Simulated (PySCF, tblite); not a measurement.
# CH3 radical: changes of charge

Wanted: changes of charge for CH3 radical (`[CH3]`).

Computed with tblite 0.8.0 and PySCF 2.14.0 and routines of our own; the level stands in each step. Atoms count from 0.

**Measured values to compare with.**

The values concern the free radical, except for two hyperfine splittings taken in condensed surroundings.

The adiabatic ionisation energy from ZEKE photoelectron spectroscopy of the gas-phase radical is 9.8380 ± 0.0004 eV, as compiled in [4]. Other reference works give 9.843 eV [5] and 9.84 eV [6] for the first ionisation energy.

The compiled electron affinity is 0.08 ± 0.03 eV [1]. Photoelectron imaging at 3.5 eV of a fragment from photodissociated pyruvate anions gave an adiabatic value of about 0.1 eV; the fragment was identified as CH₃⁻ with the help of a molecular dynamics simulation [2]. This is a consistency check rather than a finer measurement.

The compiled enthalpy of formation at 298 K is 145.7 kJ/mol [7] or 146.7 kJ/mol [8], and a standard value of 145.7 kJ/mol also appears in [9]. At 0 K it is 150.0 kJ/mol [8], the more direct counterpart of a calculation without thermal terms. At 298.16 K the gas has a compiled heat capacity Cp of 9.25 cal/(mol K) and an entropy of 46.38 cal/(mol K) [3].

The compiled H₂C–H dissociation energy is 462 kJ/mol [5], which matches a bond enthalpy near 298 K. A static well depth lies higher by roughly 30 kJ/mol, mainly because the radical loses zero-point energy when the bond breaks.

The radical is planar, with H–C–H angles of 120° [11]. Compiled C–H lengths are 1.074 Å [5], 1.079 Å [11] and 1.091 Å [10]. The last is unusually long against the accepted length of about 1.08 Å, and the other two are not a test at the level of a few thousandths of an ångström.

The isotropic ¹³C coupling, measured by EPR in liquid solution, is 3.85 mT as compiled in [13]. Out-of-plane vibration mixes carbon s character into the singly occupied orbital, so a calculation at the fixed planar geometry should fall below this value.

For CD₃, made by 248 nm photolysis of CD₃CN in a frozen ionic liquid at 50 K, the line separation is 3.3 G, against a quoted literature value of 3.4 G; the lines overlap the signal of another radical [12]. A calculated proton coupling must be divided by about 6.5 before its magnitude is compared.

Sources

[1] a printed reference work, on electron affinities of molecules and radicals
[2] "Photochemistry of the pyruvate anion produces CO2, CO, CH3–, CH3, and a low energy electron" (2022, doi:10.1038/s41467-022-28582-4)
[3] a printed reference work, on ab initio thermochemistry of hydrogen abstraction reactions
[4] a printed reference work, on photoelectron spectroscopy and thermochemistry of reactive organic molecules
[5] a printed reference work, on structure and properties of AH3 type molecules
[6] a printed reference work, on gas-phase proton affinities and ionisation energies
[7] a printed reference work, on hydrocarbon photochemistry in outer planet atmospheres
[8] a printed reference work, on gas-phase enthalpies of formation of atmospheric species
[9] a printed reference work, on standard thermodynamic properties of chemical substances
[10] a printed reference work, on fitting interatomic potentials for hydrocarbons
[11] a printed reference work, on INDO calculated versus experimental small molecule geometries
[12] "EPR Study of Radicals in Irradiated Ionic Liquids and Implications for the Radiation Stability of Ionic Liquid-Based Extraction Systems" (2007, arXiv:physics/0703027)
[13] a printed reference work, on EPR hyperfine couplings of sigma-type organic radicals

The values used for the comparison:

From a printed reference work, monograph, for the gas of CH3: ionisation energy 9.838 ± 0.0004 eV (adiabatic).

How close the calculation comes is told below.

## (1) The system as given

4 atoms, charge 0, multiplicity 2; geometry from: start built from the parent or by distance geometry.

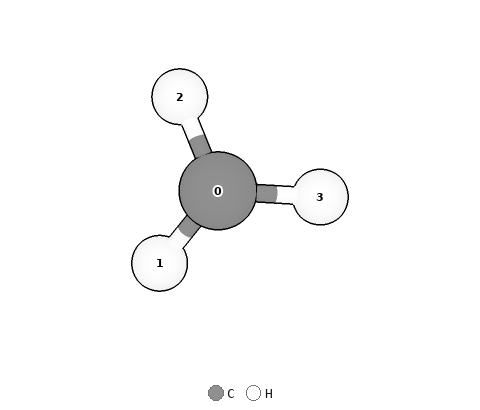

The starting geometry (carbon grey, hydrogen white).

## (2) Relaxing the molecule with GFN2-xTB

Job settings and geometry (Å):

```
{"job": {"kind": "relax", "xc": "GFN2-xTB", "basis": "xTB"}, "charge": 0, "multiplicity": 2}
C      0.027200     0.007900     0.267000
H      1.023800    -0.155000    -0.116000
H     -0.617000    -0.825100    -0.083400
H     -0.413600     0.981800    -0.113400
```

The run is started by

```
OMP_NUM_THREADS=1 python redox_run.py task.json out
```

This one command runs all jobs of the session in turn.

Standard output:

```text
step      E/eV     max force
  0     -96.61969    2.848
  1     -96.75562    1.707
  2     -96.84264    0.895
  3     -96.88923    0.699
  4     -96.94871    0.151
  5     -96.95093    0.171
  6     -96.95198    0.136
  7     -96.95319    0.037
  8     -96.95326    0.031
  9     -96.95332    0.023
 10     -96.95335    0.010
 11     -96.95336    0.002
```

Hardware: 1 thread of Intel Xeon Platinum 8488C, shared host.

Step by step:

```csv
step,energy from step 0 (eV),largest force (eV/Å)
0,0.0000,2.8482
1,-0.1359,1.7072
2,-0.2229,0.8949
3,-0.2695,0.6989
4,-0.3290,0.1514
5,-0.3312,0.1715
6,-0.3323,0.1356
7,-0.3335,0.0371
8,-0.3336,0.0308
9,-0.3336,0.0228
10,-0.3337,0.0105
11,-0.3337,0.0020
```

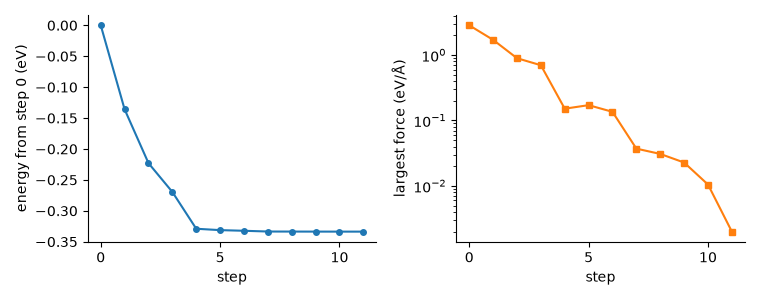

Energy and largest force along the relaxation.

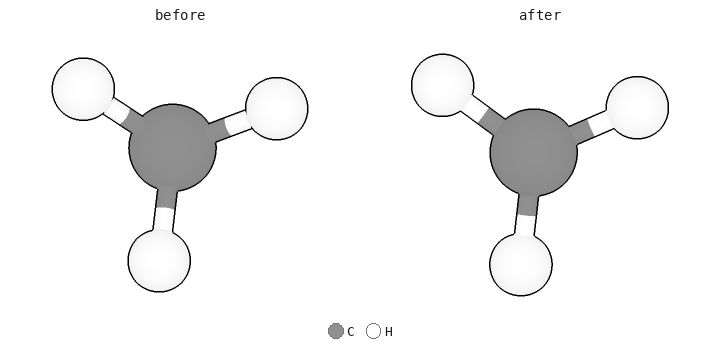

The geometry before (left) and after (right).

Close pairs (by a distance rule), those that changed most:

```csv
bond,before (Å),after (Å),change (Å)
C0–H3,1.135,1.067,-0.067
C0–H2,1.110,1.067,-0.042
C0–H1,1.080,1.067,-0.013
```

The next job starts from the end point, and lists it.

## (3) Harmonic vibrations with GFN2-xTB

Job settings and geometry (Å):

```
{"job": {"kind": "ir", "xc": "GFN2-xTB", "basis": "xTB"}, "charge": 0, "multiplicity": 2}
C      0.005121     0.002416    -0.011926
H      1.063143    -0.137706    -0.029370
H     -0.644890    -0.843900     0.012153
H     -0.402905     0.988735    -0.016566
```

Standard output:

```text
mode    cm-1     km/mol
  1     492.0     77.13
  2    1351.8      2.58
  3    1351.9      2.58
  4    3152.5      0.00
  5    3245.8     19.15
  6    3246.0     19.14
ZPE 76.801  H(298)-E 87.368  G(298)-E 29.310 kJ/mol  S 194.73 J/(mol K)
```

Which atoms move in the most intense modes:

```csv
cm⁻¹,km/mol,atoms
492,77.1,"H3 27 %, H1 27 %, H2 27 %, C0 20 %"
1352,2.6,"H3 59 %, H2 20 %, H1 11 %"
1352,2.6,"H1 50 %, H2 40 %"
3246,19.1,"H2 60 %, H1 17 %, H3 13 %, C0 10 %"
3246,19.1,"H3 47 %, H1 43 %, C0 10 %"
```

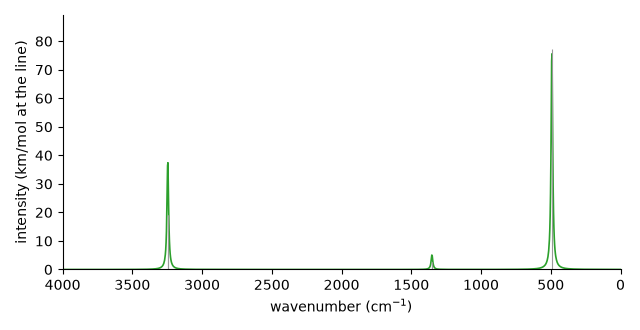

The infrared spectrum from these modes, unscaled. Lines are broadened to a width of 14 cm⁻¹ (Lorentzian).

## (4) Relaxing the molecule at PBE0-D3(BJ)/ma-def2-SVP

Job settings and geometry (Å):

```
{"job": {"xc": "PBE0", "basis": "ma-def2-SVP", "d3": "d3bj", "grid": 1, "kind": "geom"}, "charge": 0, "multiplicity": 2}
C      0.005121     0.002416    -0.011926
H      1.063143    -0.137706    -0.029370
H     -0.644890    -0.843900     0.012153
H     -0.402905     0.988735    -0.016566
```

Standard output:

```text
step   0  E = -39.75496679  max force = 0.017071
step   1  E = -39.75606168  max force = 0.000745
step   2  E = -39.75606402  max force = 0.000046
optimisation converged
```

Wall time 0.84 s (1 thread of Intel Xeon Platinum 8488C, shared host).

The steps of the relaxation:

```csv
step,energy from step 0 (eV),largest force component (eV/Å)
0,0.0000,0.8778
1,-0.0298,0.0383
2,-0.0299,0.0024
```

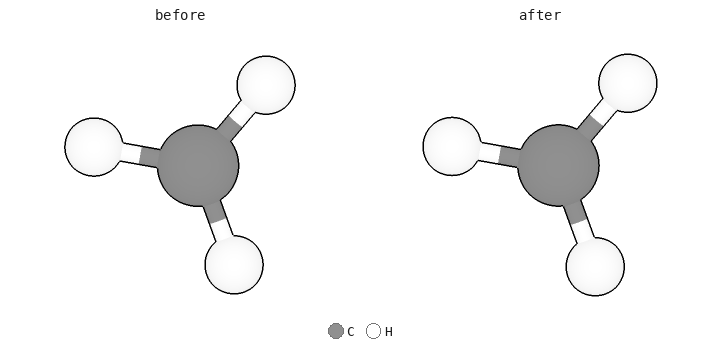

The geometry before (left) and after (right).

Distances of close pairs at the start and the end, largest changes first:

```csv
bond,before (Å),after (Å),change (Å)
C0–H2,1.067,1.090,+0.023
C0–H3,1.067,1.090,+0.023
C0–H1,1.067,1.090,+0.023
```

The final coordinates are the input of the step that follows.

```csv
at the end point,value
point group (found at 0.08 Å tolerance),D3h
"rotational constants (GHz, main isotopes)","281.2, 281.1, 140.6"
dipole moment (D),0.00
⟨S²⟩,0.754
```

## (5) Harmonic vibrations (CH₃ radical): PBE0-D3(BJ)/ma-def2-SVP

Job settings and geometry (Å):

```
{"job": {"xc": "PBE0", "basis": "ma-def2-SVP", "d3": "d3bj", "grid": 2, "kind": "hessian"}, "charge": 0, "multiplicity": 2}
C      0.005285     0.002387    -0.011434
H      1.086167    -0.140520    -0.029719
H     -0.658558    -0.862378     0.012595
H     -0.411748     1.009911    -0.016759
```

Standard output:

```text
coarse grid: 2952 points
cycle   1  E = -39.7441205576  dE = -1.979e-01  |g| = 9.071e-02  |ddm| = 1.145e+00
cycle   2  E = -39.7467377625  dE = -2.617e-03  |g| = 6.958e-02  |ddm| = 1.476e-01
cycle   3  E = -39.7495388217  dE = -2.801e-03  |g| = 1.223e-02  |ddm| = 6.762e-02
cycle   4  E = -39.7496626299  dE = -1.238e-04  |g| = 1.957e-03  |ddm| = 1.609e-02
cycle   5  E = -39.7496695026  dE = -6.873e-06  |g| = 2.666e-04  |ddm| = 5.254e-03
final grid: 27328 points
cycle   6  E = -39.7560685403  dE = -5.115e-06  |g| = 2.000e-03  |ddm| = 5.158e-03
cycle   7  E = -39.7560687671  dE = -2.268e-07  |g| = 1.935e-03  |ddm| = 3.314e-03
cycle   8  E = -39.7560708762  dE = -2.109e-06  |g| = 4.323e-05  |ddm| = 1.614e-03
cycle   9  E = -39.7560708795  dE = -3.320e-09  |g| = 1.169e-05  |ddm| = 9.748e-05
cycle  10  E = -39.7560708798  dE = -2.447e-10  |g| = 2.619e-06  |ddm| = 3.109e-05
cycle  11  E = -39.7560708798  dE = -6.708e-12  |g| = 4.921e-07  |ddm| = 4.655e-06
converged SCF energy = -39.7560708798

mode    cm-1
  1     508.4
  2    1375.7
  3    1375.8
  4    3122.6
  5    3331.3
  6    3331.5
ZPE 78.029  H(298)-E 88.560  G(298)-E 30.400 kJ/mol  S 195.07 J/(mol K)
```

It took 4.8 s on 1 thread of Intel Xeon Platinum 8488C, shared host; peak memory 0.44 GiB.

Zero-point energy 78.03 kJ/mol (xTB gave 76.80).

## (6) Single point (CH3 radical): wB97X-D3(BJ)/ma-def2-TZVP

Geometry: PBE0-D3(BJ)/ma-def2-SVP.

Job settings and geometry (Å):

```
{"job": {"kind": "sp", "xc": "wB97X", "basis": "ma-def2-TZVP", "d3": "d3bj", "grid": 2}, "charge": 0, "multiplicity": 2}
C      0.005285     0.002387    -0.011434
H      1.086167    -0.140520    -0.029719
H     -0.658558    -0.862378     0.012595
H     -0.411748     1.009911    -0.016759
```

Standard output:

```text
coarse grid: 2952 points
cycle   1  E = -39.8750254268  dE = -2.288e-01  |g| = 6.731e-02  |ddm| = 8.034e-01
cycle   2  E = -39.8778103623  dE = -2.785e-03  |g| = 1.468e-02  |ddm| = 5.164e-02
cycle   3  E = -39.8780221610  dE = -2.118e-04  |g| = 5.726e-03  |ddm| = 1.705e-02
cycle   4  E = -39.8780475717  dE = -2.541e-05  |g| = 2.242e-03  |ddm| = 4.912e-03
cycle   5  E = -39.8780548986  dE = -7.327e-06  |g| = 5.501e-04  |ddm| = 3.498e-03
final grid: 27328 points
cycle   6  E = -39.8749334598  dE = -1.004e-05  |g| = 1.067e-03  |ddm| = 5.886e-03
cycle   7  E = -39.8749342467  dE = -7.870e-07  |g| = 5.911e-04  |ddm| = 1.063e-03
cycle   8  E = -39.8749344541  dE = -2.073e-07  |g| = 1.880e-04  |ddm| = 3.814e-04
cycle   9  E = -39.8749345191  dE = -6.504e-08  |g| = 4.500e-05  |ddm| = 3.368e-04
cycle  10  E = -39.8749345233  dE = -4.205e-09  |g| = 5.076e-06  |ddm| = 1.090e-04
converged SCF energy = -39.8749345233
```

Wall time 0.57 s (1 thread of Intel Xeon Platinum 8488C, shared host); peak memory 0.44 GiB.

## (7) Single point (CH₃+): wB97X-D3(BJ)/ma-def2-TZVP

Geometry: PBE0-D3(BJ)/ma-def2-SVP, that of another charge or spin state.

Job settings and geometry (Å):

```
{"job": {"kind": "sp", "xc": "wB97X", "basis": "ma-def2-TZVP", "d3": "d3bj", "grid": 2}, "charge": 1, "multiplicity": 1}
C      0.005285     0.002387    -0.011434
H      1.086167    -0.140520    -0.029719
H     -0.658558    -0.862378     0.012595
H     -0.411748     1.009911    -0.016759
```

Standard output:

```text
coarse grid: 2952 points
cycle   1  E = -39.4678715546  dE =  1.783e-01  |g| = 3.810e-01  |ddm| = 1.084e+00
cycle   2  E = -39.5107161809  dE = -4.284e-02  |g| = 1.958e-01  |ddm| = 3.570e-01
cycle   3  E = -39.5187165631  dE = -8.000e-03  |g| = 1.363e-02  |ddm| = 1.166e-01
cycle   4  E = -39.5187886348  dE = -7.207e-05  |g| = 1.490e-03  |ddm| = 2.287e-02
cycle   5  E = -39.5187898475  dE = -1.213e-06  |g| = 1.668e-04  |ddm| = 3.438e-03
final grid: 27328 points
cycle   6  E = -39.5152426012  dE = -9.215e-06  |g| = 1.217e-03  |ddm| = 7.949e-03
cycle   7  E = -39.5152429181  dE = -3.169e-07  |g| = 4.980e-04  |ddm| = 9.248e-04
cycle   8  E = -39.5152429693  dE = -5.121e-08  |g| = 5.162e-05  |ddm| = 3.221e-04
cycle   9  E = -39.5152429705  dE = -1.166e-09  |g| = 6.585e-06  |ddm| = 5.849e-05
converged SCF energy = -39.5152429705
```

Run time: 0.31 s. Hardware: 1 thread of Intel Xeon Platinum 8488C, shared host; peak memory 0.44 GiB.

## (8) Optimising the geometry at PBE0-D3(BJ)/ma-def2-SVP

This step treats CH₃+, `[CH3+]`.

Job settings and geometry (Å):

```
{"job": {"xc": "PBE0", "basis": "ma-def2-SVP", "d3": "d3bj", "grid": 1, "kind": "geom"}, "charge": 1, "multiplicity": 1}
C      0.010227     0.004813    -0.023392
H      1.103755    -0.132486    -0.051370
H     -0.654200    -0.874039     0.018542
H     -0.418168     1.020657    -0.034806
```

Standard output:

```text
step   0  E = -39.38904945  max force = 0.000899
step   1  E = -39.38905269  max force = 0.000223
optimisation converged
```

It took 0.35 s on 1 thread of Intel Xeon Platinum 8488C, shared host; peak memory 0.44 GiB.

Relaxation path:

```csv
step,energy from step 0 (eV),largest force component (eV/Å)
0,0.0000,0.0462
1,-0.0001,0.0115
```

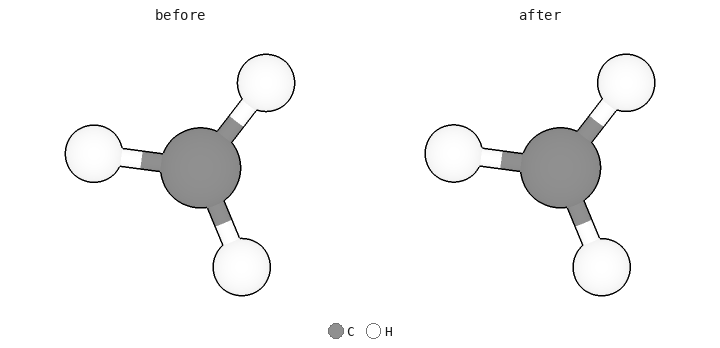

The geometry before (left) and after (right).

Close pairs (by a distance rule), those that changed most:

```csv
bond,before (Å),after (Å),change (Å)
C0–H1,1.102,1.104,+0.002
C0–H2,1.103,1.104,+0.001
C0–H3,1.103,1.104,+0.001
```

The end geometry stands in the next job.

```csv
at the end point,value
point group (found at 0.08 Å tolerance),D3h
"rotational constants (GHz, main isotopes)","274.3, 274.2, 137.1"
```

## (9) Harmonic vibrations (CH3+, [CH3+]): PBE0-D3(BJ)/ma-def2-SVP

Job settings and geometry (Å):

```
{"job": {"xc": "PBE0", "basis": "ma-def2-SVP", "d3": "d3bj", "grid": 2, "kind": "hessian"}, "charge": 1, "multiplicity": 1}
C      0.010555     0.004742    -0.022162
H      1.105771    -0.131512    -0.050333
H     -0.654479    -0.875647     0.016829
H     -0.419976     1.021260    -0.035001
```

Standard output:

```text
coarse grid: 2952 points
cycle   1  E = -39.3536234310  dE =  1.756e-01  |g| = 2.865e-01  |ddm| = 1.554e+00
cycle   2  E = -39.3698246951  dE = -1.620e-02  |g| = 2.181e-01  |ddm| = 4.586e-01
cycle   3  E = -39.3828369756  dE = -1.301e-02  |g| = 4.791e-03  |ddm| = 2.076e-01
cycle   4  E = -39.3828438405  dE = -6.865e-06  |g| = 2.494e-04  |ddm| = 8.525e-03
final grid: 27328 points
cycle   5  E = -39.3890534576  dE = -5.286e-06  |g| = 2.148e-03  |ddm| = 6.369e-03
cycle   6  E = -39.3890541040  dE = -6.463e-07  |g| = 1.579e-03  |ddm| = 3.509e-03
cycle   7  E = -39.3890547925  dE = -6.885e-07  |g| = 1.478e-05  |ddm| = 1.468e-03
cycle   8  E = -39.3890547926  dE = -5.062e-11  |g| = 8.152e-07  |ddm| = 1.381e-05
converged SCF energy = -39.3890547926

mode    cm-1
  1    1377.4
  2    1377.6
  3    1392.4
  4    3038.8
  5    3260.5
  6    3260.6
ZPE 81.988  H(298)-E 91.967  G(298)-E 36.207 kJ/mol  S 187.02 J/(mol K)
```

Wall time 2.7 s (1 thread of Intel Xeon Platinum 8488C, shared host); peak memory 0.44 GiB.

Zero-point energy 81.99 kJ/mol (xTB gave 71.25).

## (10) Single point (CH₃ radical): wB97X-D3(BJ)/ma-def2-TZVP

Geometry: PBE0-D3(BJ)/ma-def2-SVP, that of another charge or spin state.

Job settings and geometry (Å):

```
{"job": {"kind": "sp", "xc": "wB97X", "basis": "ma-def2-TZVP", "d3": "d3bj", "grid": 2}, "charge": 0, "multiplicity": 2}
C      0.010555     0.004742    -0.022162
H      1.105771    -0.131512    -0.050333
H     -0.654479    -0.875647     0.016829
H     -0.419976     1.021260    -0.035001
```

Standard output:

```text
coarse grid: 2952 points
cycle   1  E = -39.8741321911  dE = -2.509e-01  |g| = 6.676e-02  |ddm| = 7.996e-01
cycle   2  E = -39.8769733205  dE = -2.841e-03  |g| = 1.436e-02  |ddm| = 5.158e-02
cycle   3  E = -39.8771981580  dE = -2.248e-04  |g| = 4.101e-03  |ddm| = 1.726e-02
cycle   4  E = -39.8772203832  dE = -2.223e-05  |g| = 1.955e-03  |ddm| = 5.546e-03
cycle   5  E = -39.8772247730  dE = -4.390e-06  |g| = 5.975e-04  |ddm| = 2.424e-03
final grid: 27328 points
cycle   6  E = -39.8740892651  dE = -9.205e-06  |g| = 1.046e-03  |ddm| = 5.322e-03
cycle   7  E = -39.8740900190  dE = -7.539e-07  |g| = 5.895e-04  |ddm| = 1.032e-03
cycle   8  E = -39.8740902253  dE = -2.063e-07  |g| = 1.872e-04  |ddm| = 3.761e-04
cycle   9  E = -39.8740902909  dE = -6.558e-08  |g| = 4.482e-05  |ddm| = 3.387e-04
cycle  10  E = -39.8740902951  dE = -4.216e-09  |g| = 5.114e-06  |ddm| = 1.090e-04
converged SCF energy = -39.8740902951
```

Wall time 0.56 s (1 thread of Intel Xeon Platinum 8488C, shared host); peak memory 0.44 GiB.

## (11) Single point (CH₃+, [CH3+]): wB97X-D3(BJ)/ma-def2-TZVP

Geometry: PBE0-D3(BJ)/ma-def2-SVP.

Job settings and geometry (Å):

```
{"job": {"kind": "sp", "xc": "wB97X", "basis": "ma-def2-TZVP", "d3": "d3bj", "grid": 2}, "charge": 1, "multiplicity": 1}
C      0.010555     0.004742    -0.022162
H      1.105771    -0.131512    -0.050333
H     -0.654479    -0.875647     0.016829
H     -0.419976     1.021260    -0.035001
```

Standard output:

```text
coarse grid: 2952 points
cycle   1  E = -39.4659719078  dE =  1.573e-01  |g| = 3.863e-01  |ddm| = 1.078e+00
cycle   2  E = -39.5098795448  dE = -4.391e-02  |g| = 2.019e-01  |ddm| = 3.636e-01
cycle   3  E = -39.5184810994  dE = -8.602e-03  |g| = 1.392e-02  |ddm| = 1.200e-01
cycle   4  E = -39.5185568011  dE = -7.570e-05  |g| = 1.530e-03  |ddm| = 2.339e-02
cycle   5  E = -39.5185580986  dE = -1.298e-06  |g| = 1.764e-04  |ddm| = 3.552e-03
final grid: 27328 points
cycle   6  E = -39.5150496993  dE = -8.426e-06  |g| = 1.071e-03  |ddm| = 7.066e-03
cycle   7  E = -39.5150499559  dE = -2.566e-07  |g| = 4.269e-04  |ddm| = 8.090e-04
cycle   8  E = -39.5150499942  dE = -3.833e-08  |g| = 5.612e-05  |ddm| = 2.876e-04
cycle   9  E = -39.5150499955  dE = -1.358e-09  |g| = 6.960e-06  |ddm| = 5.969e-05
converged SCF energy = -39.5150499955
```

Wall time 0.34 s (1 thread of Intel Xeon Platinum 8488C, shared host); peak memory 0.44 GiB.

## (12) Single point (CH₃ radical): wB97X-D3(BJ)/ma-def2-TZVP in acetonitrile

Geometry: PBE0-D3(BJ)/ma-def2-SVP.

Job settings and geometry (Å):

```
{"job": {"kind": "sp", "xc": "wB97X", "basis": "ma-def2-TZVP", "d3": "d3bj", "grid": 2, "solvent": "acetonitrile"}, "charge": 0, "multiplicity": 2}
C      0.005285     0.002387    -0.011434
H      1.086167    -0.140520    -0.029719
H     -0.658558    -0.862378     0.012595
H     -0.411748     1.009911    -0.016759
```

Standard output:

```text
final grid: 27328 points
cycle   1  E = -39.8611561802  dE = -3.496e-02  |g| = 1.759e-01  |ddm| = 2.848e-01
cycle   2  E = -39.8710507165  dE = -9.895e-03  |g| = 1.071e-01  |ddm| = 1.554e-01
cycle   3  E = -39.8762722010  dE = -5.221e-03  |g| = 5.118e-03  |ddm| = 5.560e-02
cycle   4  E = -39.8763276737  dE = -5.547e-05  |g| = 1.151e-03  |ddm| = 1.100e-02
cycle   5  E = -39.8763306508  dE = -2.977e-06  |g| = 2.603e-04  |ddm| = 2.959e-03
cycle   6  E = -39.8763307531  dE = -1.023e-07  |g| = 4.808e-05  |ddm| = 5.428e-04
cycle   7  E = -39.8763307573  dE = -4.194e-09  |g| = 1.051e-05  |ddm| = 1.134e-04
converged SCF energy = -39.8763307573
```

Wall time 0.61 s (1 thread of Intel Xeon Platinum 8488C, shared host); peak memory 0.44 GiB.

## (13) Single point (CH3+, [CH3+]): wB97X-D3(BJ)/ma-def2-TZVP in acetonitrile

Geometry: PBE0-D3(BJ)/ma-def2-SVP.

Job settings and geometry (Å):

```
{"job": {"kind": "sp", "xc": "wB97X", "basis": "ma-def2-TZVP", "d3": "d3bj", "grid": 2, "solvent": "acetonitrile"}, "charge": 1, "multiplicity": 1}
C      0.010555     0.004742    -0.022162
H      1.105771    -0.131512    -0.050333
H     -0.654479    -0.875647     0.016829
H     -0.419976     1.021260    -0.035001
```

Standard output:

```text
final grid: 27328 points
cycle   1  E = -39.6384879624  dE = -5.205e-05  |g| = 2.206e-03  |ddm| = 2.192e-02
cycle   2  E = -39.6384904837  dE = -2.521e-06  |g| = 5.223e-04  |ddm| = 4.473e-03
cycle   3  E = -39.6384906201  dE = -1.364e-07  |g| = 2.000e-04  |ddm| = 9.951e-04
cycle   4  E = -39.6384906304  dE = -1.029e-08  |g| = 4.054e-06  |ddm| = 2.171e-04
cycle   5  E = -39.6384906304  dE = -8.711e-12  |g| = 6.150e-07  |ddm| = 1.312e-05
converged SCF energy = -39.6384906304
```

It took 0.32 s on 1 thread of Intel Xeon Platinum 8488C, shared host; peak memory 0.44 GiB.

(Continued in part 2 of 2.)
